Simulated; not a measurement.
# PbO2: one candidate structure, part 2 of 4

Aim: relax PbO2 from this start, structure reported for this formula (P4_2/mnm, No. 136), and see where it ends.

DFT PBE, scalar-relativistic, plane waves, PAW. The steps go on from the part before.

**3. A loose first relaxation**

File input.yaml:

```yaml
crystal:
  lattice:
    - [4.9578, 0.0, 0.0]
    - [0.0, 4.9578, 0.0]
    - [0.0, 0.0, 3.3878]
  atoms:
    - { symbol: Pb, position: [0.0, 0.0, 0.0] }
    - { symbol: Pb, position: [0.5, 0.5, 0.5] }
    - { symbol: O, position: [0.3067, 0.3067, 0.0] }
    - { symbol: O, position: [0.1933, 0.8067, 0.5] }
    - { symbol: O, position: [0.6933, 0.6933, 0.0] }
    - { symbol: O, position: [0.8067, 0.1933, 0.5] }
basis:
  ecutwfc: 420
kpoints:
  mp_grid: { grid: [4, 4, 6] }
hamiltonian:
  xc: pbe
scf:
  occupations: { method: gaussian, width: 0.1 }
  lower_state_search: "off"
output:
  forces: true
  stress: true
  eigenvalues: true
relax:
  adjacent_minimum: "off"
  f_tol: 0.04
  max_steps: 70
  cell: { stress_tol: 0.4 }
```

Run with:

```
> dft run input.yaml --threads 1 --pin off --max-ram 2560MiB --backend cpu --events-out ev --progress --plain --runs-dir out
```

The log of the run:

```text
Warning: RAYON_NUM_THREADS=1 ignored (pool sized by the plan → 1); use --threads N
Engine: dft, x86_64-unknown-linux-gnu
Pseudopotentials: kind: paw
Pseudopotential: Pb, paw, valence charge 14, recommended cutoff 420 eV (normal), Pb.paw
Pseudopotential: O, paw, valence charge 6, recommended cutoff 420 eV (normal), O.paw
Functional definition: PBE
  parameter kappa = 0.804
  parameter beta = 0.06672455060314922
  exchange = pbe_x(kappa = kappa, mu = beta*pi^2/3)
  correlation = pbe_c(beta = beta)
Crystal: 6 atoms, lattice volume = 83.271 Å³
Basis set: ecut = 420 eV, 1623 PW (Γ), exchange–correlation on 72×72×48 points (8 copies of the dense FFT grid, shifted against one another)
Bands: 32, of which v1, the nominal top of the filled ones, is band 26 counted from 1 (25 counted from 0)
Symmetry: 16 space group operations
Space group: P42/mnm (ITA 136), of the structure as read, at distance tolerance 4.4e-5 Å
k-points: 24 of 96
Non-local potential: Pb, projectors of the file, l = 0: 2, l = 1: 2, l = 2: 2, l = 3: 2
Non-local potential: O, projectors of the file, l = 0: 2, l = 1: 2, l = 2: 1
PAW form: soft (Blöchl's): semilocal exchange-correlation on the pseudo side does not see the compensation charge
PAW one-centre angular grid: Pb, 590 points (default); XC on 64 Gauss nodes
PAW one-centre angular grid: O, 110 points (default); XC on 64 Gauss nodes
Initial density: superposition of atomic densities (neutral atoms: chi_scale 0, normalization atom), corrected by the library's trained network
Initial wavefunctions: pseudopotential atomic-orbital guess
Functional: x = pbe(κ = 0.804, μ = 0.2195149727645171), c = pbe(β = 0.06672455060314922)
SCF iter   1: F=—  HF=-26077.322572 eV  |F-HF|=—  |Δ(HF+E_count)|=         —  Δρ=3.25e-3  dr2=6.63e-3  ethr=1.77e-3  ⟨swp⟩=6.8  Hψ=3560  notcnv=0  defer=1
preconditioner: auto → Resta (q_TF=auto, 2.522 Å⁻¹)  ε∞=4.2  [insulator: Δε(μ)=0.182 eV  Ē_g=16.442 eV  σ=0.100 eV  W_gap=0.76  n_scr=18 (ndim 8)  ℏωp=29.3 eV  f_vac=0.053  D(μ)=0.22/eV (n_scr^D=0)  ε∞_Penn≈4.2]
SCF iter   2: F=—  HF=-26077.322740 eV  |F-HF|=—  |Δ(HF+E_count)|=   1.68e-4  Δρ=1.43e-3  dr2=9.00e-4  ethr=1.27e-5  ⟨swp⟩=2.0  Hψ=1552  notcnv=0  defer=2
SCF iter   3: F=—  HF=-26077.323007 eV  |F-HF|=—  |Δ(HF+E_count)|=   2.67e-4  Δρ=6.86e-4  dr2=3.36e-4  ethr=1.73e-6  ⟨swp⟩=2.3  Hψ=994  notcnv=0  defer=2
SCF iter   4: F=—  HF=-26077.323194 eV  |F-HF|=—  |Δ(HF+E_count)|=   1.87e-4  Δρ=1.12e-4  dr2=1.06e-5  ethr=6.45e-7  ⟨swp⟩=2.1  Hψ=1169  notcnv=0  defer=2
SCF iter   5: F=—  HF=-26077.323033 eV  |F-HF|=—  |Δ(HF+E_count)|=   1.61e-4  Δρ=2.43e-5  dr2=4.60e-7  ethr=2.04e-8  ⟨swp⟩=2.5  Hψ=1372  notcnv=0  defer=2
SCF iter   6: F=-26077.323034 eV  HF=-26077.323034 eV  |F-HF|=1.65e-8  |Δ(HF+E_count)|=   5.57e-7  Δρ=4.91e-6  dr2=2.47e-8  ethr=1.92e-10  ⟨swp⟩=10.6  Hψ=4221  notcnv=0
SCF 1 converged in 6 iterations: F = -26077.323034 eV  dr2 = 2.47e-8
relax step   1: F+E_penalty+E_count = -26077.32303368 eV  Δ(F+E_penalty+E_count) = +0.000e0 eV  max|allowed force component| = 5.958e-3 eV/Å  Δτ_max = 0.0000 Å  P = +8.941 GPa  Ω = 83.271 Å³  (6 SCF iters, dr2 threshold 1.00e-7 eV, accepted)
Crystal: 6 atoms, lattice volume = 88.771 Å³
Basis set: ecut = 420 eV, 1751 PW (Γ), exchange–correlation on 72×72×48 points (8 copies of the dense FFT grid, shifted against one another)
Initial density: handed on by an earlier stage of this run
Initial wavefunctions: those handed on with the density
iter 1 solved again at ethr=2.04e-4 eV; its pass at ethr=3.10e-3 eV (dr2=1.06e-1 eV) is discarded
SCF iter   1: F=—  HF=-26077.461297 eV  |F-HF|=—  |Δ(HF+E_count)|=         —  Δρ=1.17e-2  dr2=1.05e-1  ethr=2.04e-4  ⟨swp⟩=1.6  Hψ=4490  notcnv=0
preconditioner: auto → Resta (q_TF=auto, 2.496 Å⁻¹)  ε∞=4.2  [insulator: Δε(μ)=0.164 eV  Ē_g=15.893 eV  σ=0.100 eV  W_gap=0.73  n_scr=22 (ndim 8)  ℏωp=28.4 eV  f_vac=0.070  D(μ)=0.22/eV (n_scr^D=0)  ε∞_Penn≈4.2]
SCF iter   2: F=—  HF=-26077.434668 eV  |F-HF|=—  |Δ(HF+E_count)|=   2.66e-2  Δρ=3.63e-3  dr2=7.30e-3  ethr=2.02e-4  ⟨swp⟩=2.1  Hψ=1185  notcnv=0
SCF iter   3: F=—  HF=-26077.433977 eV  |F-HF|=—  |Δ(HF+E_count)|=   6.92e-4  Δρ=1.66e-3  dr2=2.12e-3  ethr=1.40e-5  ⟨swp⟩=2.5  Hψ=1279  notcnv=0
SCF iter   4: F=—  HF=-26077.434130 eV  |F-HF|=—  |Δ(HF+E_count)|=   1.53e-4  Δρ=3.74e-4  dr2=1.24e-4  ethr=4.07e-6  ⟨swp⟩=3.0  Hψ=1517  notcnv=0
SCF iter   5: F=—  HF=-26077.434027 eV  |F-HF|=—  |Δ(HF+E_count)|=   1.03e-4  Δρ=8.42e-5  dr2=6.81e-6  ethr=2.39e-7  ⟨swp⟩=2.1  Hψ=1120  notcnv=0
SCF iter   6: F=-26077.434034 eV  HF=-26077.434033 eV  |F-HF|=2.55e-7  |Δ(HF+E_count)|=   6.44e-6  Δρ=2.01e-5  dr2=3.28e-7  ethr=1.15e-9  ⟨swp⟩=5.7  Hψ=3981  notcnv=0
SCF 2 converged in 6 iterations: F = -26077.434034 eV  dr2 = 3.28e-7
relax step   2: F+E_penalty+E_count = -26077.43403351 eV  Δ(F+E_penalty+E_count) = -1.110e-1 eV  max|allowed force component| = 2.942e-2 eV/Å  Δτ_max = 0.0064 Å  P = -0.825 GPa  Ω = 88.771 Å³  energy of the carried Pulay correction = -1.937e-2 eV  (6 SCF iters, dr2 threshold 6.00e-7 eV, accepted)
Crystal: 6 atoms, lattice volume = 88.372 Å³
Basis set: ecut = 420 eV, 1743 PW (Γ), exchange–correlation on 72×72×48 points (8 copies of the dense FFT grid, shifted against one another)
iter 1 solved again at ethr=1.84e-6 eV; its pass at ethr=3.10e-3 eV (dr2=9.59e-4 eV) is discarded
SCF iter   1: F=—  HF=-26077.437812 eV  |F-HF|=—  |Δ(HF+E_count)|=         —  Δρ=1.13e-3  dr2=7.86e-4  ethr=1.84e-6  ⟨swp⟩=3.0  Hψ=4195  notcnv=0
preconditioner: auto → Resta (q_TF=auto, 2.498 Å⁻¹)  ε∞=4.2  [insulator: Δε(μ)=0.161 eV  Ē_g=15.972 eV  σ=0.100 eV  W_gap=0.72  n_scr=22 (ndim 8)  ℏωp=28.5 eV  f_vac=0.059  D(μ)=0.23/eV (n_scr^D=0)  ε∞_Penn≈4.2]
SCF iter   2: F=—  HF=-26077.437627 eV  |F-HF|=—  |Δ(HF+E_count)|=   1.85e-4  Δρ=4.08e-4  dr2=6.37e-5  ethr=1.51e-6  ⟨swp⟩=2.1  Hψ=1074  notcnv=0
SCF iter   3: F=—  HF=-26077.437386 eV  |F-HF|=—  |Δ(HF+E_count)|=   2.42e-4  Δρ=1.95e-4  dr2=1.90e-5  ethr=1.23e-7  ⟨swp⟩=2.7  Hψ=1396  notcnv=0
SCF iter   4: F=—  HF=-26077.437387 eV  |F-HF|=—  |Δ(HF+E_count)|=   1.80e-6  Δρ=3.55e-5  dr2=7.76e-7  ethr=3.66e-8  ⟨swp⟩=2.2  Hψ=1416  notcnv=0
SCF iter   5: F=-26077.437388 eV  HF=-26077.437388 eV  |F-HF|=5.54e-9  |Δ(HF+E_count)|=   6.31e-7  Δρ=8.42e-6  dr2=4.56e-8  ethr=1.15e-9  ⟨swp⟩=7.1  Hψ=3324  notcnv=0
SCF 3 converged in 5 iterations: F = -26077.437388 eV  dr2 = 4.56e-8
relax step   3: F+E_penalty+E_count = -26077.43738794 eV  Δ(F+E_penalty+E_count) = -3.354e-3 eV  max|allowed force component| = 4.565e-2 eV/Å  Δτ_max = 0.0025 Å  P = -0.116 GPa  Ω = 88.372 Å³  energy of the carried Pulay correction = -1.813e-2 eV  (5 SCF iters, dr2 threshold 6.00e-7 eV, accepted)
Crystal: 6 atoms, lattice volume = 88.379 Å³
iter 1 solved again at ethr=1.66e-7 eV; its pass at ethr=3.10e-3 eV (dr2=8.61e-5 eV) is discarded
SCF iter   1: F=—  HF=-26077.438231 eV  |F-HF|=—  |Δ(HF+E_count)|=         —  Δρ=5.62e-4  dr2=9.46e-5  ethr=1.66e-7  ⟨swp⟩=3.0  Hψ=4059  notcnv=0
preconditioner: auto → Resta (q_TF=auto, 2.497 Å⁻¹)  ε∞=4.2  [insulator: Δε(μ)=0.161 eV  Ē_g=15.972 eV  σ=0.100 eV  W_gap=0.72  n_scr=22 (ndim 8)  ℏωp=28.5 eV  f_vac=0.060  D(μ)=0.23/eV (n_scr^D=0)  ε∞_Penn≈4.2]
SCF iter   2: F=—  HF=-26077.437986 eV  |F-HF|=—  |Δ(HF+E_count)|=   2.45e-4  Δρ=2.91e-4  dr2=2.76e-5  ethr=1.66e-7  ⟨swp⟩=1.4  Hψ=830  notcnv=0
SCF iter   3: F=—  HF=-26077.437983 eV  |F-HF|=—  |Δ(HF+E_count)|=   3.56e-6  Δρ=8.51e-5  dr2=4.98e-6  ethr=5.31e-8  ⟨swp⟩=2.0  Hψ=1067  notcnv=0
SCF iter   4: F=—  HF=-26077.437981 eV  |F-HF|=—  |Δ(HF+E_count)|=   1.31e-6  Δρ=1.75e-5  dr2=1.95e-7  ethr=9.57e-9  ⟨swp⟩=2.2  Hψ=1141  notcnv=0
SCF iter   5: F=-26077.437981 eV  HF=-26077.437981 eV  |F-HF|=5.89e-9  |Δ(HF+E_count)|=   1.46e-8  Δρ=3.14e-6  dr2=7.44e-9  ethr=2.50e-10  ⟨swp⟩=6.8  Hψ=3474  notcnv=0
SCF 4 converged in 5 iterations: F = -26077.437981 eV  dr2 = 7.44e-9
relax step   4: F+E_penalty+E_count = -26077.43798136 eV  Δ(F+E_penalty+E_count) = -5.934e-4 eV  max|allowed force component| = 1.637e-2 eV/Å  Δτ_max = 0.0029 Å  P = -0.043 GPa  Ω = 88.379 Å³  energy of the carried Pulay correction = -1.818e-2 eV  (5 SCF iters, dr2 threshold 1.30e-7 eV, accepted)
Initial wavefunctions: pseudopotential atomic-orbital guess (no wavefunctions were taken with the density)
iter 1 solved again at ethr=1.18e-7 eV; its pass at ethr=3.10e-3 eV (dr2=6.15e-5 eV) is discarded
SCF iter   1: F=—  HF=-26077.462953 eV  |F-HF|=—  |Δ(HF+E_count)|=         —  Δρ=6.24e-4  dr2=5.10e-5  ethr=1.18e-7  ⟨swp⟩=3.9  Hψ=5752  notcnv=0
preconditioner: auto → Resta (q_TF=auto, 2.497 Å⁻¹)  ε∞=4.2  [insulator: Δε(μ)=0.160 eV  Ē_g=15.972 eV  σ=0.100 eV  W_gap=0.71  n_scr=22 (ndim 8)  ℏωp=28.5 eV  f_vac=0.060  D(μ)=0.23/eV (n_scr^D=0)  ε∞_Penn≈4.2]
SCF iter   2: F=—  HF=-26077.463251 eV  |F-HF|=—  |Δ(HF+E_count)|=   2.98e-4  Δρ=2.95e-4  dr2=1.30e-5  ethr=9.80e-8  ⟨swp⟩=2.2  Hψ=1174  notcnv=0
SCF iter   3: F=—  HF=-26077.463414 eV  |F-HF|=—  |Δ(HF+E_count)|=   1.63e-4  Δρ=1.20e-4  dr2=1.48e-6  ethr=2.50e-8  ⟨swp⟩=2.3  Hψ=1158  notcnv=0
SCF iter   4: F=—  HF=-26077.463439 eV  |F-HF|=—  |Δ(HF+E_count)|=   2.47e-5  Δρ=4.76e-6  dr2=7.57e-9  ethr=2.85e-9  ⟨swp⟩=2.0  Hψ=1393  notcnv=0
SCF iter   5: F=-26077.463439 eV  HF=-26077.463439 eV  |F-HF|=3.17e-10  |Δ(HF+E_count)|=   1.66e-8  Δρ=5.40e-7  dr2=2.02e-10  ethr=7.38e-12  ⟨swp⟩=7.4  Hψ=3625  notcnv=0
SCF 5 converged in 5 iterations: F = -26077.463439 eV  dr2 = 2.02e-10
relax step   5: F+E_penalty+E_count = -26077.46343869 eV  Δ(F+E_penalty+E_count) = -2.546e-2 eV  max|allowed force component| = 1.668e-2 eV/Å  Δτ_max = 0.0000 Å  P = +0.439 GPa  Ω = 88.379 Å³  stress off target by 5.32e-1 GPa  SCF on the basis re-selected at this cell (its energy is not comparable with the rows above)  (5 SCF iters)
basis re-selected at this cell: Δ(F+E_penalty+E_count) = -2.546e-2 eV, ΔP = +0.482 GPa vs the last step (what re-selecting the basis moved, of the pressure what is left beyond the Pulay correction that the steps carried, after the strain that the cell walked since its last selection, with what the two solves' SCF thresholds leave and, on support functions, any second-order correction that the steps lacked; it is no measure of the basis error at this ecutwfc). This SCF's stress stands 5.32e-1 GPa from its target on what of the cell is left free (relax.cell.stress_tol is 4.00e-1 GPa) and its largest allowed force component is 1.67e-2 eV/Å (relax.f_tol is 4.00e-2 eV/Å): not within both, so this SCF does not close the relaxation
Crystal: 6 atoms, lattice volume = 88.736 Å³
iter 1 solved again at ethr=6.42e-7 eV; its pass at ethr=3.10e-3 eV (dr2=3.34e-4 eV) is discarded
SCF iter   1: F=—  HF=-26077.463247 eV  |F-HF|=—  |Δ(HF+E_count)|=         —  Δρ=7.06e-4  dr2=2.81e-4  ethr=6.42e-7  ⟨swp⟩=3.0  Hψ=4218  notcnv=0
preconditioner: auto → Resta (q_TF=auto, 2.496 Å⁻¹)  ε∞=4.2  [insulator: Δε(μ)=0.159 eV  Ē_g=15.946 eV  σ=0.100 eV  W_gap=0.71  n_scr=22 (ndim 8)  ℏωp=28.4 eV  f_vac=0.062  D(μ)=0.23/eV (n_scr^D=0)  ε∞_Penn≈4.2]
SCF iter   2: F=—  HF=-26077.462963 eV  |F-HF|=—  |Δ(HF+E_count)|=   2.85e-4  Δρ=3.14e-4  dr2=3.82e-5  ethr=5.40e-7  ⟨swp⟩=2.0  Hψ=1002  notcnv=0
SCF iter   3: F=—  HF=-26077.462960 eV  |F-HF|=—  |Δ(HF+E_count)|=   2.43e-6  Δρ=1.33e-4  dr2=9.67e-6  ethr=7.34e-8  ⟨swp⟩=2.7  Hψ=1396  notcnv=0
SCF iter   4: F=-26077.462961 eV  HF=-26077.462961 eV  |F-HF|=3.52e-7  |Δ(HF+E_count)|=   6.34e-7  Δρ=2.39e-5  dr2=3.46e-7  ethr=1.15e-9  ⟨swp⟩=5.4  Hψ=3959  notcnv=0
SCF 6 converged in 4 iterations: F = -26077.462961 eV  dr2 = 3.46e-7
relax step   6: F+E_penalty+E_count = -26077.46296122 eV  Δ(F+E_penalty+E_count) = +4.775e-4 eV  max|allowed force component| = 1.487e-3 eV/Å  Δτ_max = 0.0021 Å  P = +0.046 GPa  Ω = 88.736 Å³  energy of the carried Pulay correction = -1.349e-3 eV  (4 SCF iters, dr2 threshold 6.00e-7 eV, accepted)
iter 1 solved again at ethr=4.83e-8 eV; its pass at ethr=3.10e-3 eV (dr2=2.51e-5 eV) is discarded
SCF iter   1: F=—  HF=-26077.464353 eV  |F-HF|=—  |Δ(HF+E_count)|=         —  Δρ=6.74e-5  dr2=5.76e-7  ethr=4.83e-8  ⟨swp⟩=4.4  Hψ=5904  notcnv=0
preconditioner: auto → Resta (q_TF=auto, 2.496 Å⁻¹)  ε∞=4.2  [insulator: Δε(μ)=0.159 eV  Ē_g=15.947 eV  σ=0.100 eV  W_gap=0.71  n_scr=22 (ndim 8)  ℏωp=28.4 eV  f_vac=0.061  D(μ)=0.23/eV (n_scr^D=0)  ε∞_Penn≈4.2]
SCF iter   2: F=—  HF=-26077.464159 eV  |F-HF|=—  |Δ(HF+E_count)|=   1.94e-4  Δρ=3.38e-5  dr2=2.23e-7  ethr=1.11e-9  ⟨swp⟩=2.0  Hψ=1117  notcnv=0
SCF iter   3: F=—  HF=-26077.464171 eV  |F-HF|=—  |Δ(HF+E_count)|=   1.23e-5  Δρ=1.04e-5  dr2=5.02e-8  ethr=4.29e-10  ⟨swp⟩=2.0  Hψ=1038  notcnv=0
SCF iter   4: F=-26077.464171 eV  HF=-26077.464171 eV  |F-HF|=9.04e-8  |Δ(HF+E_count)|=   2.31e-7  Δρ=3.00e-6  dr2=3.02e-9  ethr=7.38e-12  ⟨swp⟩=6.1  Hψ=4043  notcnv=0
SCF 7 converged in 4 iterations: F = -26077.464171 eV  dr2 = 3.02e-9
relax step   7: F+E_penalty+E_count = -26077.46417145 eV  Δ(F+E_penalty+E_count) = -1.210e-3 eV  max|allowed force component| = 1.560e-3 eV/Å  Δτ_max = 0.0000 Å  P = +0.058 GPa  Ω = 88.736 Å³  stress off target by 1.14e-1 GPa  SCF on the basis re-selected at this cell (its energy is not comparable with the rows above)  (4 SCF iters)
basis re-selected at this cell: Δ(F+E_penalty+E_count) = -1.210e-3 eV, ΔP = +0.012 GPa vs the last step (what re-selecting the basis moved, of the pressure what is left beyond the Pulay correction that the steps carried, after the strain that the cell walked since its last selection, with what the two solves' SCF thresholds leave and, on support functions, any second-order correction that the steps lacked; it is no measure of the basis error at this ecutwfc). This SCF's stress stands 1.14e-1 GPa from its target on what of the cell is left free (relax.cell.stress_tol is 4.00e-1 GPa) and its largest allowed force component is 1.56e-3 eV/Å (relax.f_tol is 4.00e-2 eV/Å): within both
SCF converged after 4 iterations
Free energy (F): -26077.464171 eV
Harris-Foulkes:  -26077.464171 eV  (|F-HF|=9.04e-8)
Internal energy: -26077.463024 eV  (E = F + TS)
E sigma→0 (E₀):  -26077.463598 eV
Entropy (-TS):   -0.001147 eV (-0.191 meV/atom)
Fermi energy:    7.340873 eV
--- Per-component energies (eV) ---
  E_band       = -115.938541
  E_kinetic    = 1276.541936
  E_local      = -3520.697861  (includes V_loc(G=0)·N_el)
  E_nonlocal   = 903.267713
  E_hartree    = 1350.852445
  E_xc         = -725.689538
  E_vxc        = -628.759013  (∫ρ·V_xc dr)
  E_paw        = -21466.137892  (= ΣΔE_a)
  E_vpaw       = -848.007888  (= ΣTr[D̂ρ^β])
  E_aug_tail   = 0.009463  (compensation charges beyond the density's cutoff)
  E_ewald      = -3895.609291
  E_smearing   = -0.001147  (= −TS)
  E_closure    = -0.000000  (closes the sum)
  Σ components = -26077.464171   (vs F -26077.464171, Δ=0.00e0)
--- Forces (eV/Å), atoms counted from 1 ---
  atom   1  Pb    -0.00000000     0.00000000    -0.00000000
  atom   2  Pb    -0.00000000     0.00000000     0.00000000
  atom   3  O      0.00156013     0.00156013     0.00000000
  atom   4  O     -0.00156013     0.00156013    -0.00000000
  atom   5  O     -0.00156013    -0.00156013     0.00000000
  atom   6  O      0.00156013    -0.00156013     0.00000000
  max |Σ_I F_I| component: 4.34e-18 eV/Å
--- Stress (GPa, compression-positive) ---
        0.114070       0.000000       0.000000
        0.000000       0.114070       0.000000
        0.000000       0.000000      -0.055218
  P = ⅓ Tr σ = 0.0576 GPa (0.576 kbar)
--- Band table (eV; the first three rows and the last of 24) ---
  k-point 0: bands = ["-10.6792", "-10.6403", "-9.0764", "-9.0764", "-8.2011", "-8.0455", "-8.0140", "-8.0140", "-7.8630", "-7.7752", "-7.7434", "-7.7161", "-7.7161", "-5.7861", "-0.6023", "4.1372", "4.1796", "4.1796", "5.0176", "5.3862", "5.6038", "6.5779", "6.6755", "6.6755", "6.7585", "6.7585", "7.3958", "11.2020", "13.0620", "13.0620", "16.8520", "17.0001"]
  k-point 1: bands = ["-10.5001", "-10.4872", "-9.5524", "-9.5524", "-8.1574", "-7.9821", "-7.8484", "-7.7740", "-7.7740", "-7.7648", "-7.7450", "-7.3745", "-7.3745", "-5.9831", "-0.6841", "3.3013", "4.0737", "4.3682", "4.3682", "5.4970", "5.7312", "5.9099", "5.9099", "6.8234", "6.8234", "7.2366", "7.8792", "11.3681", "13.9531", "13.9531", "15.5826", "17.7896"]
  k-point 2: bands = ["-10.1768", "-10.0844", "-10.0716", "-10.0716", "-7.9648", "-7.8428", "-7.8285", "-7.8285", "-7.8135", "-7.7539", "-7.7357", "-6.5820", "-6.5629", "-6.5629", "-0.6290", "1.4243", "4.0999", "4.4549", "4.4549", "5.1137", "5.1668", "5.1668", "5.8163", "6.7109", "6.7109", "6.8192", "9.5682", "11.3394", "15.1862", "15.6117", "15.6117", "17.2069"]
  k-point 23: bands = ["-10.2903", "-10.2903", "-9.9104", "-9.9104", "-7.8622", "-7.8622", "-7.7679", "-7.7679", "-7.7201", "-7.7201", "-7.3366", "-7.3366", "-6.2289", "-6.2289", "-0.3727", "-0.3727", "3.5599", "3.5599", "5.3952", "5.3952", "5.4018", "5.4018", "6.6812", "6.6812", "6.8260", "6.8260", "9.8647", "9.8647", "15.4396", "15.4396", "16.7516", "16.7516"]
--- Relaxed structure (5 steps of the walk, 5 accepted, 2 SCFs on fresh bases) ---
  F+E_penalty+E_count = -26077.46417145 eV   max|allowed force component| = 1.560e-3 eV/Å   (the final SCF, on the basis selected at the relaxed cell)
  cell:  # Å, volume = 88.7357 Å³
    - [5.074678666445288, 4.3731485277086025e-34, 0.0]
    - [4.3731485277086025e-34, 5.074678666445288, 0.0]
    - [0.0, 0.0, 3.4457293655951986]
  atoms:
    - { symbol: Pb, position: [-4.3737229113133317e-20, -1.4579076371044565e-20, 0.0] }
    - { symbol: Pb, position: [0.5, 0.5, 0.5000000000000001] }
    - { symbol: O, position: [0.30797737996271607, 0.30797737996271607, 0.0] }
    - { symbol: O, position: [0.1920226200372839, 0.8079773799627161, 0.5000000000000001] }
    - { symbol: O, position: [0.692022620037284, 0.692022620037284, 0.0] }
    - { symbol: O, position: [0.8079773799627161, 0.1920226200372839, 0.5000000000000001] }
```

It took 28 s on 1 thread of Intel Xeon Platinum 8375C at 2.90GHz (Ice Lake), shared host; peak memory 0.4 GiB.

Step by step:

```csv
step,energy from step 1 (eV/cell),largest force component (eV/Å),pressure (GPa),volume (Å³)
1,0.0000,0.0060,8.94,83.27
2,-0.1110,0.0294,-0.83,88.77
3,-0.1144,0.0456,-0.12,88.37
4,-0.1149,0.0164,-0.04,88.38
5,-0.1404,0.0167,0.44,88.38
6,-0.1399,0.0015,0.05,88.74
7,-0.1411,0.0016,0.06,88.74
```

Step 1 is the start. Steps 5, 7 each repeat the geometry before them on a plane-wave basis chosen anew, so the energy can jump there without any move.

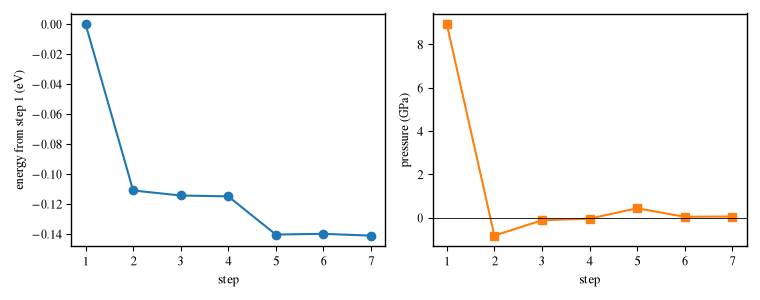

Energy and pressure along the relaxation.

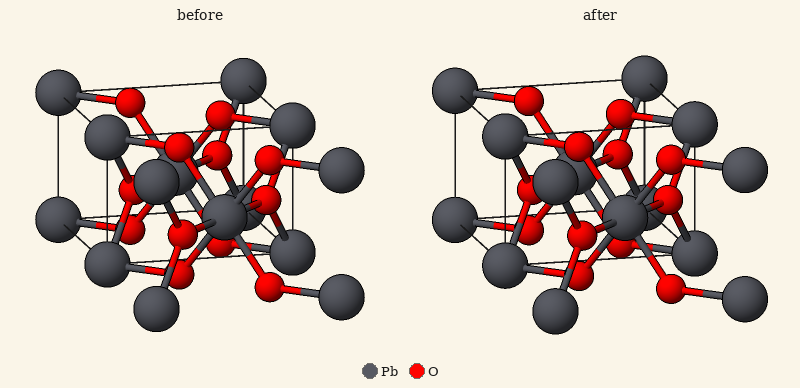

Before and after, at one scale.

|  | before | after | change |
| --- | --- | --- | --- |
| a (Å) | 4.958 | 5.075 | +2.4 % |
| b (Å) | 4.958 | 5.075 | +2.4 % |
| c (Å) | 3.388 | 3.446 | +1.7 % |
| volume (Å³/atom) | 13.88 | 14.79 | +6.6 % |
| shortest distance (Å) | 2.150 | 2.206 | +2.6 % |
| space group (0.01 Å) | P4_2/mnm | P4_2/mnm | same |

The run keeps the 16 symmetry operations of the start, so it could not have lowered the symmetry.

(Part 2 of 4 ends here.)
